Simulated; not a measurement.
# Bi2Te3: the cell at several levels of theory, part 2 of 3

Plane waves.

## 3. Relaxation with r2SCAN+rVV10

It starts from the cell of step 2.

File input.yaml:

```yaml
crystal:
  lattice:
    - [2.1929798117, 1.2661174846, 10.0978345616]
    - [-2.1929798117, 1.2661174846, 10.0978345616]
    - [0.0, -2.5322349693, 10.0978345616]
  atoms:
    - { symbol: Bi, position: [0.4000833982, 0.4000833982, 0.4000833982] }
    - { symbol: Bi, position: [0.5999166018, 0.5999166018, 0.5999166018] }
    - { symbol: Te, position: [0.0, 0.0, 0.0] }
    - { symbol: Te, position: [0.2093319939, 0.2093319939, 0.2093319939] }
    - { symbol: Te, position: [0.7906680061, 0.7906680061, 0.7906680061] }
kpoints:
  mp_grid: { grid: [6, 6, 6] }
hamiltonian:
  xc: r2scan
  dispersion: rvv10
scf:
  occupations: { method: fermi_dirac, width: 0.02 }
relax:
  f_tol: 0.005
  cell: {}
output:
  write_density: true
  write_potential: true
  elf: true
  volumetric_format: npy
```

On the command line:

```sh
$ dft run input.yaml --threads 2 --pin off --max-ram 29491MiB --backend cpu --events-out ev --progress --plain --runs-dir out
```

Output:

```text
basis.fft_grid_basis auto: the FFT boxes are laid along the combinations [[1, -1, 0], [0, 1, 0], [0, -1, 1]] of the cell's own vectors, 4.386, 10.410 and 4.386 Å long. The dense box has 36×90×36 points. Along the cell's own vectors, as sized, it would have 90×90×90, 6.25 times as many. Of the 12 symmetry operations that the crystal satisfies within crystal.symmetry.tolerance (time reversal apart; of a slab, those that keep its plane) the dense box along the cell's own vectors carries 12, and the one as laid loses 8 of those. basis.fft_grid_basis: typed keeps the cell's own vectors: state it where this run's energies or levels are differenced outside the engine with another run's, or held beside a run that keeps those vectors. Those combinations have planes normal to reciprocal vector 3, as the cell's own vectors have. Each planar average written beside output.write_density, output.write_potential has a row for each plane of the box: 36. The volumetric files lie along those combinations, not along the cell's own vectors: a cube or XSF file states them, and fields.json those of NumPy files.
Engine: dft, x86_64-unknown-linux-gnu
Pseudopotentials: kind: paw
Pseudopotential: Bi, paw, valence charge 15, recommended cutoff 500 eV (meta_gga), Bi.paw
Pseudopotential: Te, paw, valence charge 16, recommended cutoff 500 eV (meta_gga), Te.paw
Functional definition: r2SCAN+rVV10
  parameter k0 = 0.174
  parameter k1 = 0.065
  parameter a1 = 4.9479
  exchange = r2scan_x(k0 = k0, k1 = k1, a1 = a1)
  correlation = r2scan_c + rvv10(11.95, 0.0093)
Crystal: 5 atoms, lattice volume = 168.224 Å³
Basis set: ecut = 500 eV, 4201 PW (Γ), FFT grids on a1−a2, a2, −a2+a3, exchange–correlation on 144×360×144 points (64 copies of the dense FFT grid, shifted against one another)
Bands: 47, of which v1, the nominal top of the filled ones, is band 39 counted from 1 (38 counted from 0)
Symmetry: 12 space group operations
Space group: R-3m (ITA 166), of the structure as read, at distance tolerance 5.5e-5 Å
k-points: 32 of 216
Non-local potential: Bi, projectors of the file, l = 0: 2, l = 1: 2, l = 2: 2, l = 3: 2
Non-local potential: Te, projectors of the file, l = 0: 2, l = 1: 2, l = 2: 2, l = 3: 2
PAW form: soft (Blöchl's): semilocal exchange-correlation on the pseudo side does not see the compensation charge
rVV10 density: all electrons in the spheres
PAW frozen core: Bi, regenerated for the run's functional (the file was generated under x = pbe(κ = 0.804, μ = 0.2195149727645171), c = pbe(β = 0.06672455060314922))
PAW frozen core: Te, regenerated for the run's functional (the file was generated under x = pbe(κ = 0.804, μ = 0.2195149727645171), c = pbe(β = 0.06672455060314922))
PAW one-centre angular grid: Bi, 590 points (default); XC on 160 Gauss nodes
PAW one-centre angular grid: Te, 590 points (default); XC on 160 Gauss nodes
Initial density: superposition of atomic densities (neutral atoms: chi_scale 0, normalization atom), corrected by the library's trained network
Initial wavefunctions: pseudopotential atomic-orbital guess
Functional: x = r2scan, c = r2scan + rvv10(b = 11.95, C = 0.0093); τ floored in thin density (d = 2e-4 eV/Å³)
SCF iter   1: F=—  HF=-45795.201141 eV  |F-HF|=—  |Δ(HF+E_count)|=         —  Δρ=3.08e-3  dr2=1.98e-2  dr2_τ=4.88e-3  ethr=1.77e-3  ⟨swp⟩=9.2  Hψ=6840  notcnv=0  defer=1
preconditioner: auto → Resta (q_TF=auto, 2.400 Å⁻¹)  ε∞=3.9  [insulator: Δε(μ)=0.466 eV  Ē_g=8.908 eV  σ=0.020 eV  W_gap=1.00  n_scr=42 (ndim 8)  ℏωp=15.1 eV  f_vac=0.014  D(μ)=0.00/eV (n_scr^D=0)  ε∞_Penn≈3.9]
SCF iter   2: F=—  HF=-45795.221711 eV  |F-HF|=—  |Δ(HF+E_count)|=   2.06e-2  Δρ=1.80e-3  dr2=5.21e-3  dr2_τ=1.77e-4  ethr=2.54e-5  ⟨swp⟩=2.9  Hψ=2501  notcnv=0  defer=62
SCF iter   3: F=—  HF=-45795.223334 eV  |F-HF|=—  |Δ(HF+E_count)|=   1.62e-3  Δρ=6.62e-4  dr2=2.70e-3  dr2_τ=2.55e-5  ethr=6.68e-6  ⟨swp⟩=3.4  Hψ=2897  notcnv=0  defer=62
SCF iter   4: F=—  HF=-45795.223228 eV  |F-HF|=—  |Δ(HF+E_count)|=   1.06e-4  Δρ=1.89e-4  dr2=6.79e-5  dr2_τ=2.92e-6  ethr=3.46e-6  ⟨swp⟩=2.0  Hψ=1639  notcnv=0  defer=62
SCF iter   5: F=—  HF=-45795.223143 eV  |F-HF|=—  |Δ(HF+E_count)|=   8.53e-5  Δρ=6.52e-5  dr2=6.11e-6  dr2_τ=1.67e-7  ethr=8.70e-8  ⟨swp⟩=2.0  Hψ=1835  notcnv=0  defer=62
SCF iter   6: F=—  HF=-45795.223146 eV  |F-HF|=—  |Δ(HF+E_count)|=   2.96e-6  Δρ=1.50e-5  dr2=4.04e-7  dr2_τ=9.02e-9  ethr=7.83e-9  ⟨swp⟩=2.9  Hψ=2669  notcnv=0  defer=62
SCF iter   7: F=-45795.223146 eV  HF=-45795.223146 eV  |F-HF|=1.50e-8  |Δ(HF+E_count)|=   2.34e-7  Δρ=3.88e-6  dr2=1.85e-8  dr2_τ=6.32e-10  ethr=1.28e-10  ⟨swp⟩=10.2  Hψ=11057  notcnv=0
SCF 1 converged in 7 iterations: F = -45795.223146 eV  dr2 = 1.85e-8
relax step   1: F+E_penalty+E_count = -45795.22314592 eV  Δ(F+E_penalty+E_count) = +0.000e0 eV  max|allowed force component| = 2.267e-1 eV/Å  Δτ_max = 0.0000 Å  P = +0.730 GPa  Ω = 168.224 Å³  (7 SCF iters, dr2 threshold 1.00e-7 eV, accepted)
Crystal: 5 atoms, lattice volume = 173.119 Å³
Basis set: ecut = 500 eV, 4339 PW (Γ), FFT grids on a1−a2, a2, −a2+a3, exchange–correlation on 144×360×144 points (64 copies of the dense FFT grid, shifted against one another)
rVV10 density: all electrons in the spheres
Initial density: handed on by an earlier stage of this run
Initial wavefunctions: those handed on with the density
iter 1 solved again at ethr=8.64e-6 eV; its pass at ethr=3.10e-3 eV (dr2=6.74e-3 eV) is discarded
SCF iter   1: F=—  HF=-45795.136677 eV  |F-HF|=—  |Δ(HF+E_count)|=         —  Δρ=1.64e-3  dr2=6.75e-3  dr2_τ=8.83e-2  ethr=8.64e-6  ⟨swp⟩=2.9  Hψ=8219  notcnv=0
preconditioner: auto → Resta (q_TF=auto, 2.389 Å⁻¹)  ε∞=3.9  [insulator: Δε(μ)=0.522 eV  Ē_g=8.812 eV  σ=0.020 eV  W_gap=1.00  n_scr=42 (ndim 8)  ℏωp=14.9 eV  f_vac=0.023  D(μ)=0.00/eV (n_scr^D=0)  ε∞_Penn≈3.9]
SCF iter   2: F=—  HF=-45795.247810 eV  |F-HF|=—  |Δ(HF+E_count)|=   1.11e-1  Δρ=9.57e-4  dr2=1.39e-3  dr2_τ=4.71e-5  ethr=8.64e-6  ⟨swp⟩=4.0  Hψ=3705  notcnv=0
SCF iter   3: F=—  HF=-45795.247982 eV  |F-HF|=—  |Δ(HF+E_count)|=   1.73e-4  Δρ=5.18e-4  dr2=3.51e-4  dr2_τ=7.73e-6  ethr=1.79e-6  ⟨swp⟩=1.1  Hψ=1507  notcnv=0
SCF iter   4: F=—  HF=-45795.248004 eV  |F-HF|=—  |Δ(HF+E_count)|=   2.18e-5  Δρ=1.64e-4  dr2=2.93e-4  dr2_τ=1.08e-6  ethr=4.50e-7  ⟨swp⟩=3.0  Hψ=2763  notcnv=0
SCF iter   5: F=—  HF=-45795.247981 eV  |F-HF|=—  |Δ(HF+E_count)|=   2.32e-5  Δρ=4.57e-5  dr2=4.38e-6  dr2_τ=1.19e-7  ethr=3.75e-7  ⟨swp⟩=1.3  Hψ=1521  notcnv=0
SCF iter   6: F=—  HF=-45795.247984 eV  |F-HF|=—  |Δ(HF+E_count)|=   2.60e-6  Δρ=1.72e-5  dr2=6.24e-7  dr2_τ=1.04e-8  ethr=5.61e-9  ⟨swp⟩=2.0  Hψ=1952  notcnv=0
SCF iter   7: F=-45795.247984 eV  HF=-45795.247984 eV  |F-HF|=3.61e-9  |Δ(HF+E_count)|=   1.84e-7  Δρ=2.68e-6  dr2=2.04e-8  dr2_τ=2.18e-10  ethr=6.41e-10  ⟨swp⟩=10.3  Hψ=10949  notcnv=0
SCF 2 converged in 7 iterations: F = -45795.247984 eV  dr2 = 2.04e-8
relax step   2: F+E_penalty+E_count = -45795.24798373 eV  Δ(F+E_penalty+E_count) = -2.484e-2 eV  max|allowed force component| = 1.013e-1 eV/Å  Δτ_max = 0.0648 Å  P = -0.091 GPa  Ω = 173.119 Å³  energy of the carried Pulay correction = -6.663e-4 eV  (7 SCF iters, dr2 threshold 5.00e-7 eV, accepted)
Crystal: 5 atoms, lattice volume = 173.870 Å³
Basis set: ecut = 500 eV, 4357 PW (Γ), FFT grids on a1−a2, a2, −a2+a3, exchange–correlation on 144×360×144 points (64 copies of the dense FFT grid, shifted against one another)
rVV10 density: all electrons in the spheres
iter 1 solved again at ethr=6.76e-6 eV; its pass at ethr=3.10e-3 eV (dr2=5.27e-3 eV) is discarded
SCF iter   1: F=—  HF=-45795.187105 eV  |F-HF|=—  |Δ(HF+E_count)|=         —  Δρ=1.37e-3  dr2=5.18e-3  dr2_τ=7.45e-2  ethr=6.76e-6  ⟨swp⟩=2.4  Hψ=7953  notcnv=0
preconditioner: auto → Resta (q_TF=auto, 2.387 Å⁻¹)  ε∞=3.8  [insulator: Δε(μ)=0.628 eV  Ē_g=8.832 eV  σ=0.020 eV  W_gap=1.00  n_scr=42 (ndim 8)  ℏωp=14.9 eV  f_vac=0.023  D(μ)=0.00/eV (n_scr^D=0)  ε∞_Penn≈3.8]
SCF iter   2: F=—  HF=-45795.257321 eV  |F-HF|=—  |Δ(HF+E_count)|=   7.02e-2  Δρ=7.92e-4  dr2=1.39e-3  dr2_τ=2.87e-5  ethr=6.64e-6  ⟨swp⟩=3.2  Hψ=2787  notcnv=0
SCF iter   3: F=—  HF=-45795.257395 eV  |F-HF|=—  |Δ(HF+E_count)|=   7.48e-5  Δρ=5.16e-4  dr2=5.19e-4  dr2_τ=1.21e-5  ethr=1.78e-6  ⟨swp⟩=1.0  Hψ=1505  notcnv=0
SCF iter   4: F=—  HF=-45795.257534 eV  |F-HF|=—  |Δ(HF+E_count)|=   1.39e-4  Δρ=1.76e-4  dr2=7.28e-5  dr2_τ=1.62e-6  ethr=6.65e-7  ⟨swp⟩=2.0  Hψ=2272  notcnv=0
SCF iter   5: F=—  HF=-45795.257442 eV  |F-HF|=—  |Δ(HF+E_count)|=   9.19e-5  Δρ=7.60e-5  dr2=1.10e-5  dr2_τ=2.00e-7  ethr=9.33e-8  ⟨swp⟩=2.1  Hψ=1786  notcnv=0
SCF iter   6: F=—  HF=-45795.257444 eV  |F-HF|=—  |Δ(HF+E_count)|=   1.87e-6  Δρ=1.94e-5  dr2=6.48e-7  dr2_τ=1.40e-8  ethr=1.41e-8  ⟨swp⟩=2.0  Hψ=2271  notcnv=0
SCF iter   7: F=-45795.257445 eV  HF=-45795.257445 eV  |F-HF|=4.80e-9  |Δ(HF+E_count)|=   3.04e-7  Δρ=3.17e-6  dr2=1.61e-8  dr2_τ=6.87e-10  ethr=6.41e-10  ⟨swp⟩=10.9  Hψ=11076  notcnv=0
SCF 3 converged in 7 iterations: F = -45795.257445 eV  dr2 = 1.61e-8
relax step   3: F+E_penalty+E_count = -45795.25744451 eV  Δ(F+E_penalty+E_count) = -9.461e-3 eV  max|allowed force component| = 3.061e-2 eV/Å  Δτ_max = 0.0334 Å  P = -0.063 GPa  Ω = 173.870 Å³  energy of the carried Pulay correction = -7.669e-4 eV  (7 SCF iters, dr2 threshold 5.00e-7 eV, accepted)
Crystal: 5 atoms, lattice volume = 174.548 Å³
Basis set: ecut = 500 eV, 4365 PW (Γ), FFT grids on a1−a2, a2, −a2+a3, exchange–correlation on 144×360×144 points (64 copies of the dense FFT grid, shifted against one another)
rVV10 density: all electrons in the spheres
iter 1 solved again at ethr=1.57e-6 eV; its pass at ethr=3.10e-3 eV (dr2=1.22e-3 eV) is discarded
SCF iter   1: F=—  HF=-45795.221765 eV  |F-HF|=—  |Δ(HF+E_count)|=         —  Δρ=1.03e-3  dr2=1.29e-3  dr2_τ=3.85e-2  ethr=1.57e-6  ⟨swp⟩=3.2  Hψ=9224  notcnv=0
preconditioner: auto → Resta (q_TF=auto, 2.386 Å⁻¹)  ε∞=3.8  [insulator: Δε(μ)=0.707 eV  Ē_g=8.836 eV  σ=0.020 eV  W_gap=1.00  n_scr=42 (ndim 8)  ℏωp=14.9 eV  f_vac=0.025  D(μ)=0.00/eV (n_scr^D=0)  ε∞_Penn≈3.8]
SCF iter   2: F=—  HF=-45795.260881 eV  |F-HF|=—  |Δ(HF+E_count)|=   3.91e-2  Δρ=5.93e-4  dr2=5.76e-4  dr2_τ=1.43e-5  ethr=1.57e-6  ⟨swp⟩=3.0  Hψ=3488  notcnv=0
SCF iter   3: F=—  HF=-45795.260976 eV  |F-HF|=—  |Δ(HF+E_count)|=   9.49e-5  Δρ=3.62e-4  dr2=2.08e-4  dr2_τ=5.86e-6  ethr=7.39e-7  ⟨swp⟩=1.0  Hψ=1504  notcnv=0
SCF iter   4: F=—  HF=-45795.261068 eV  |F-HF|=—  |Δ(HF+E_count)|=   9.17e-5  Δρ=5.49e-5  dr2=2.38e-5  dr2_τ=2.74e-7  ethr=2.67e-7  ⟨swp⟩=2.0  Hψ=2072  notcnv=0
SCF iter   5: F=—  HF=-45795.260985 eV  |F-HF|=—  |Δ(HF+E_count)|=   8.28e-5  Δρ=3.77e-5  dr2=6.22e-6  dr2_τ=6.45e-8  ethr=3.05e-8  ⟨swp⟩=1.8  Hψ=1633  notcnv=0
SCF iter   6: F=—  HF=-45795.260986 eV  |F-HF|=—  |Δ(HF+E_count)|=   6.65e-7  Δρ=1.62e-5  dr2=5.97e-7  dr2_τ=7.42e-9  ethr=7.97e-9  ⟨swp⟩=1.9  Hψ=1889  notcnv=0
SCF iter   7: F=-45795.260986 eV  HF=-45795.260986 eV  |F-HF|=1.33e-8  |Δ(HF+E_count)|=   1.28e-7  Δρ=4.82e-6  dr2=5.10e-8  dr2_τ=5.65e-10  ethr=1.23e-10  ⟨swp⟩=8.3  Hψ=11566  notcnv=0
SCF 4 converged in 7 iterations: F = -45795.260986 eV  dr2 = 5.10e-8
relax step   4: F+E_penalty+E_count = -45795.26098610 eV  Δ(F+E_penalty+E_count) = -3.542e-3 eV  max|allowed force component| = 4.854e-3 eV/Å  Δτ_max = 0.0304 Å  P = +0.030 GPa  Ω = 174.548 Å³  energy of the carried Pulay correction = -8.573e-4 eV  (7 SCF iters, dr2 threshold 9.56e-8 eV, accepted)
rVV10 density: all electrons in the spheres
Initial wavefunctions: pseudopotential atomic-orbital guess (no wavefunctions were taken with the density)
iter 1 solved again at ethr=2.51e-7 eV; its pass at ethr=3.10e-3 eV (dr2=1.95e-4 eV) is discarded
SCF iter   1: F=—  HF=-45795.261871 eV  |F-HF|=—  |Δ(HF+E_count)|=         —  Δρ=1.32e-4  dr2=9.26e-7  dr2_τ=3.16e-6  ethr=2.51e-7  ⟨swp⟩=4.1  Hψ=11077  notcnv=0
preconditioner: auto → Resta (q_TF=auto, 2.386 Å⁻¹)  ε∞=3.8  [insulator: Δε(μ)=0.673 eV  Ē_g=8.837 eV  σ=0.020 eV  W_gap=1.00  n_scr=42 (ndim 8)  ℏωp=14.9 eV  f_vac=0.024  D(μ)=0.00/eV (n_scr^D=0)  ε∞_Penn≈3.8]
SCF iter   2: F=—  HF=-45795.262017 eV  |F-HF|=—  |Δ(HF+E_count)|=   1.46e-4  Δρ=6.67e-5  dr2=2.33e-7  dr2_τ=3.68e-6  ethr=1.19e-9  ⟨swp⟩=2.5  Hψ=2790  notcnv=0
SCF iter   3: F=—  HF=-45795.262039 eV  |F-HF|=—  |Δ(HF+E_count)|=   2.24e-5  Δρ=5.68e-6  dr2=5.14e-9  dr2_τ=2.28e-8  ethr=2.99e-10  ⟨swp⟩=2.0  Hψ=2090  notcnv=0
SCF iter   4: F=—  HF=-45795.262039 eV  |F-HF|=—  |Δ(HF+E_count)|=   1.49e-7  Δρ=7.63e-7  dr2=1.51e-9  dr2_τ=1.95e-10  ethr=6.58e-12  ⟨swp⟩=2.0  Hψ=2752  notcnv=0
SCF iter   5: F=—  HF=-45795.262039 eV  |F-HF|=—  |Δ(HF+E_count)|=  3.49e-10  Δρ=4.42e-7  dr2=3.28e-10  dr2_τ=9.26e-11  ethr=1.93e-12  ⟨swp⟩=2.0  Hψ=1744  notcnv=0
SCF iter   6: F=-45795.262039 eV  HF=-45795.262039 eV  |F-HF|=3.64e-11  |Δ(HF+E_count)|=  6.98e-10  Δρ=1.45e-7  dr2=2.67e-11  dr2_τ=7.32e-12  ethr=1.00e-12  ⟨swp⟩=6.3  Hψ=8165  notcnv=0
SCF 5 converged in 6 iterations: F = -45795.262039 eV  dr2 = 2.67e-11
relax step   5: F+E_penalty+E_count = -45795.26203935 eV  Δ(F+E_penalty+E_count) = -1.053e-3 eV  max|allowed force component| = 4.722e-3 eV/Å  Δτ_max = 0.0000 Å  P = +0.035 GPa  Ω = 174.548 Å³  stress off target by 4.23e-2 GPa  SCF on the basis re-selected at this cell (its energy is not comparable with the rows above)  (6 SCF iters)
basis re-selected at this cell: Δ(F+E_penalty+E_count) = -1.053e-3 eV, ΔP = +0.005 GPa vs the last step (what re-selecting the basis moved, of the pressure what is left beyond the Pulay correction that the steps carried, after the strain that the cell walked since its last selection, with what the two solves' SCF thresholds leave and, on support functions, any second-order correction that the steps lacked; it is no measure of the basis error at this ecutwfc). This SCF's stress stands 4.23e-2 GPa from its target on what of the cell is left free (relax.cell.stress_tol is 5.00e-2 GPa) and its largest allowed force component is 4.72e-3 eV/Å (relax.f_tol is 5.00e-3 eV/Å): within both
SCF converged after 6 iterations
Free energy (F): -45795.262039 eV
Harris-Foulkes:  -45795.262039 eV  (|F-HF|=3.64e-11)
Internal energy: -45795.262039 eV  (E = F + TS)
E sigma→0 (E₀):  -45795.262039 eV
Fermi energy:    8.917363 eV
--- Per-component energies (eV) ---
  E_band       = -1083.209027
  E_kinetic    = 1140.153572
  E_local      = -7147.323645  (includes V_loc(G=0)·N_el)
  E_nonlocal   = 194.173305
  E_hartree    = 3549.925709
  E_xc         = -614.861264
  E_vxc        = -646.371317  (∫ρ·V_xc dr)
  E_paw        = -35436.031961  (= ΣΔE_a)
  E_vpaw       = -1765.567562  (= ΣTr[D̂ρ^β])
  E_aug_tail   = -0.000262  (compensation charges beyond the density's cutoff)
  E_vtau       = 41.875466  (kinetic-family band-sum trace: ∫τ·v_τ [+ j·A + Jᵃ·Aᵃ] dr)
  E_ewald      = -7483.903155
  E_core_change = 2.605661  (= ΣΔE_core)
  E_smearing   = -0.000000  (= −TS)
  E_closure    = -0.000000  (closes the sum)
  Σ components = -45795.262039   (vs F -45795.262039, Δ=0.00e0)
--- Forces (eV/Å), atoms counted from 1 ---
  atom   1  Bi     0.00000000    -0.00000000     0.00149757
  atom   2  Bi    -0.00000000     0.00000000    -0.00149757
  atom   3  Te     0.00000000     0.00000000     0.00000000
  atom   4  Te     0.00000000    -0.00000000     0.00472227
  atom   5  Te    -0.00000000     0.00000000    -0.00472227
  max |Σ_I F_I| component: 8.67e-19 eV/Å
--- Stress (GPa, compression-positive) ---
        0.031738       0.000000      -0.000000
        0.000000       0.031738      -0.000000
       -0.000000      -0.000000       0.042252
  P = ⅓ Tr σ = 0.0352 GPa (0.352 kbar)
--- Band table (eV; the first three rows and the last of 32) ---
  k-point 0: bands = ["-28.7846", "-28.7846", "-28.7830", "-28.7830", "-28.7741", "-28.7741", "-28.7729", "-28.7729", "-28.7686", "-28.7683", "-28.6249", "-28.6196", "-28.6196", "-28.5864", "-28.5864", "-15.3343", "-15.3343", "-15.3323", "-15.3323", "-15.3235", "-15.3222", "-15.3194", "-15.3194", "-15.3180", "-15.3180", "-5.1090", "-4.4546", "-2.9542", "-0.5015", "0.2274", "6.4588", "6.5643", "6.8340", "6.8340", "6.9688", "6.9688", "7.7241", "7.7241", "8.5807", "9.2540", "9.5750", "9.5750", "10.7815", "10.9056", "10.9056", "13.9608", "14.7764"]
  k-point 1: bands = ["-28.7845", "-28.7844", "-28.7831", "-28.7827", "-28.7743", "-28.7743", "-28.7730", "-28.7727", "-28.7684", "-28.7681", "-28.6247", "-28.6197", "-28.6197", "-28.5863", "-28.5860", "-15.3372", "-15.3349", "-15.3318", "-15.3298", "-15.3222", "-15.3208", "-15.3200", "-15.3188", "-15.3186", "-15.3172", "-4.8544", "-4.2299", "-2.7889", "-0.6930", "-0.0628", "5.3066", "5.4525", "6.1155", "6.1815", "6.7884", "7.4008", "7.5798", "7.6113", "8.0416", "10.0200", "10.1868", "10.2760", "10.9772", "10.9965", "11.7959", "13.3484", "14.1995"]
  k-point 2: bands = ["-28.7843", "-28.7838", "-28.7833", "-28.7820", "-28.7746", "-28.7745", "-28.7732", "-28.7725", "-28.7680", "-28.7677", "-28.6244", "-28.6200", "-28.6197", "-28.5863", "-28.5854", "-15.3437", "-15.3409", "-15.3293", "-15.3266", "-15.3242", "-15.3221", "-15.3163", "-15.3152", "-15.3145", "-15.3142", "-4.1230", "-3.6397", "-2.4235", "-1.4627", "-0.7920", "3.9568", "4.9505", "5.2309", "5.5759", "6.0546", "6.2118", "7.2791", "7.6495", "7.9596", "9.7617", "10.2460", "10.7142", "11.6412", "11.9915", "12.6118", "13.0530", "14.4038"]
  k-point 31: bands = ["-28.7846", "-28.7846", "-28.7830", "-28.7830", "-28.7741", "-28.7741", "-28.7729", "-28.7729", "-28.7686", "-28.7683", "-28.6249", "-28.6196", "-28.6196", "-28.5864", "-28.5864", "-15.3343", "-15.3343", "-15.3323", "-15.3323", "-15.3235", "-15.3223", "-15.3194", "-15.3194", "-15.3180", "-15.3180", "-5.0206", "-4.6409", "-2.6478", "-1.1133", "0.7107", "5.8544", "6.7656", "6.7656", "7.1395", "7.1395", "7.2054", "7.5533", "7.5533", "8.2924", "9.5356", "9.8867", "9.8867", "10.5921", "10.5921", "10.6544", "13.9552", "14.7710"]
--- Relaxed structure (4 steps of the walk, 4 accepted, 1 SCFs on fresh bases) ---
  F+E_penalty+E_count = -45795.26203935 eV   max|allowed force component| = 4.722e-3 eV/Å   (the final SCF, on the basis selected at the relaxed cell)
  cell:  # Å, volume = 174.5481 Å³
    - [2.1958049850442993, 1.267748599185999, 10.450495820152012]
    - [-2.1958049850442993, 1.267748599185999, 10.450495820152012]
    - [-8.223825381490149e-34, -2.535497198423745, 10.450495820145736]
  atoms:
    - { symbol: Bi, position: [0.39835162706780597, 0.39835162706780597, 0.39835162706780586] }
    - { symbol: Bi, position: [0.6016483729321943, 0.6016483729321943, 0.6016483729321942] }
    - { symbol: Te, position: [2.290555089352217e-20, 2.2905550893522327e-20, 2.290555089306996e-20] }
    - { symbol: Te, position: [0.2135738094127818, 0.2135738094127818, 0.21357380941278176] }
    - { symbol: Te, position: [0.7864261905872184, 0.7864261905872184, 0.7864261905872182] }
```

Run time: 1.8 min. Hardware: 2 threads of AMD EPYC 7R13 (Zen 3), shared host; peak memory 1.3 GiB.

The steps:

```
step  energy change (meV/atom)  largest force (eV/Å)  pressure (GPa)  volume (Å³/atom)
   1                       0.0                0.2267            0.73            33.645
   2                      -5.0                0.1013           -0.09            34.624
   3                      -6.9                0.0306           -0.06            34.774
   4                      -7.6                0.0049            0.03            34.910
   5                      -7.8                0.0047            0.04            34.910
```

Step 5 solves the same cell on a plane-wave basis chosen anew, so the energy can jump there without a move.

The table lists every geometry solved, with passes on a fresh basis, whose energies don't compare exactly with the rows above.

```
                       before   after   change
                a (Å)   4.386   4.392  +0.13 %
                c (Å)  30.294  31.351  +3.49 %
     volume (Å³/atom)  33.645  34.910  +3.76 %
shortest distance (Å)   3.069   3.062  -0.24 %
          space group    R-3m    R-3m     same
```

The maps below are laid out on this run's own conventional cell (a, b, c = 4.392, 4.392, 31.351 Å).

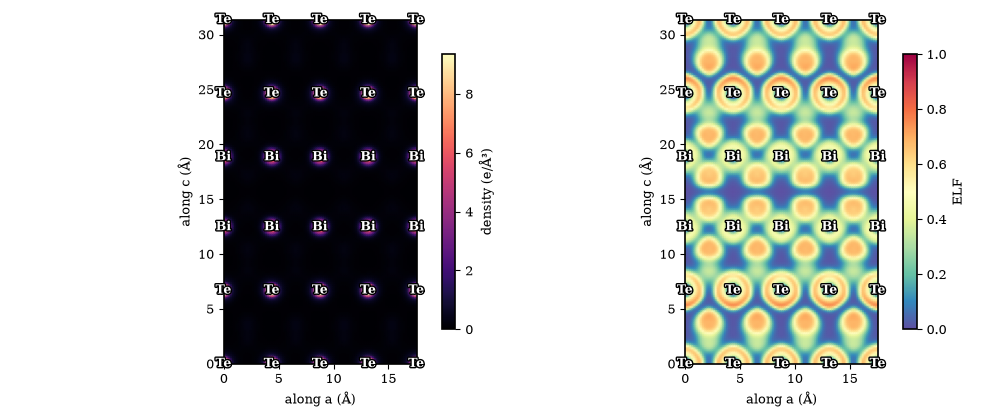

Density (left) and ELF (right) in a lattice plane of the grid's cell (edges 4.39 and 31.35 Å, at 0.000 of the third edge), which holds Bi and Te. Only atoms in the plane are labelled; the density scale stops at 9.35 e/Å³. Both are smooth fields of the valence electrons: close to the nuclei they are not physical.

Maxima of ELF outside the ion cores: 0.75 beside Te, off the lines to its neighbours, 1.3 Å from Te; 0.68 on the Te–Bi line, 1.3 Å from Te.

[end of part 2 of 3]
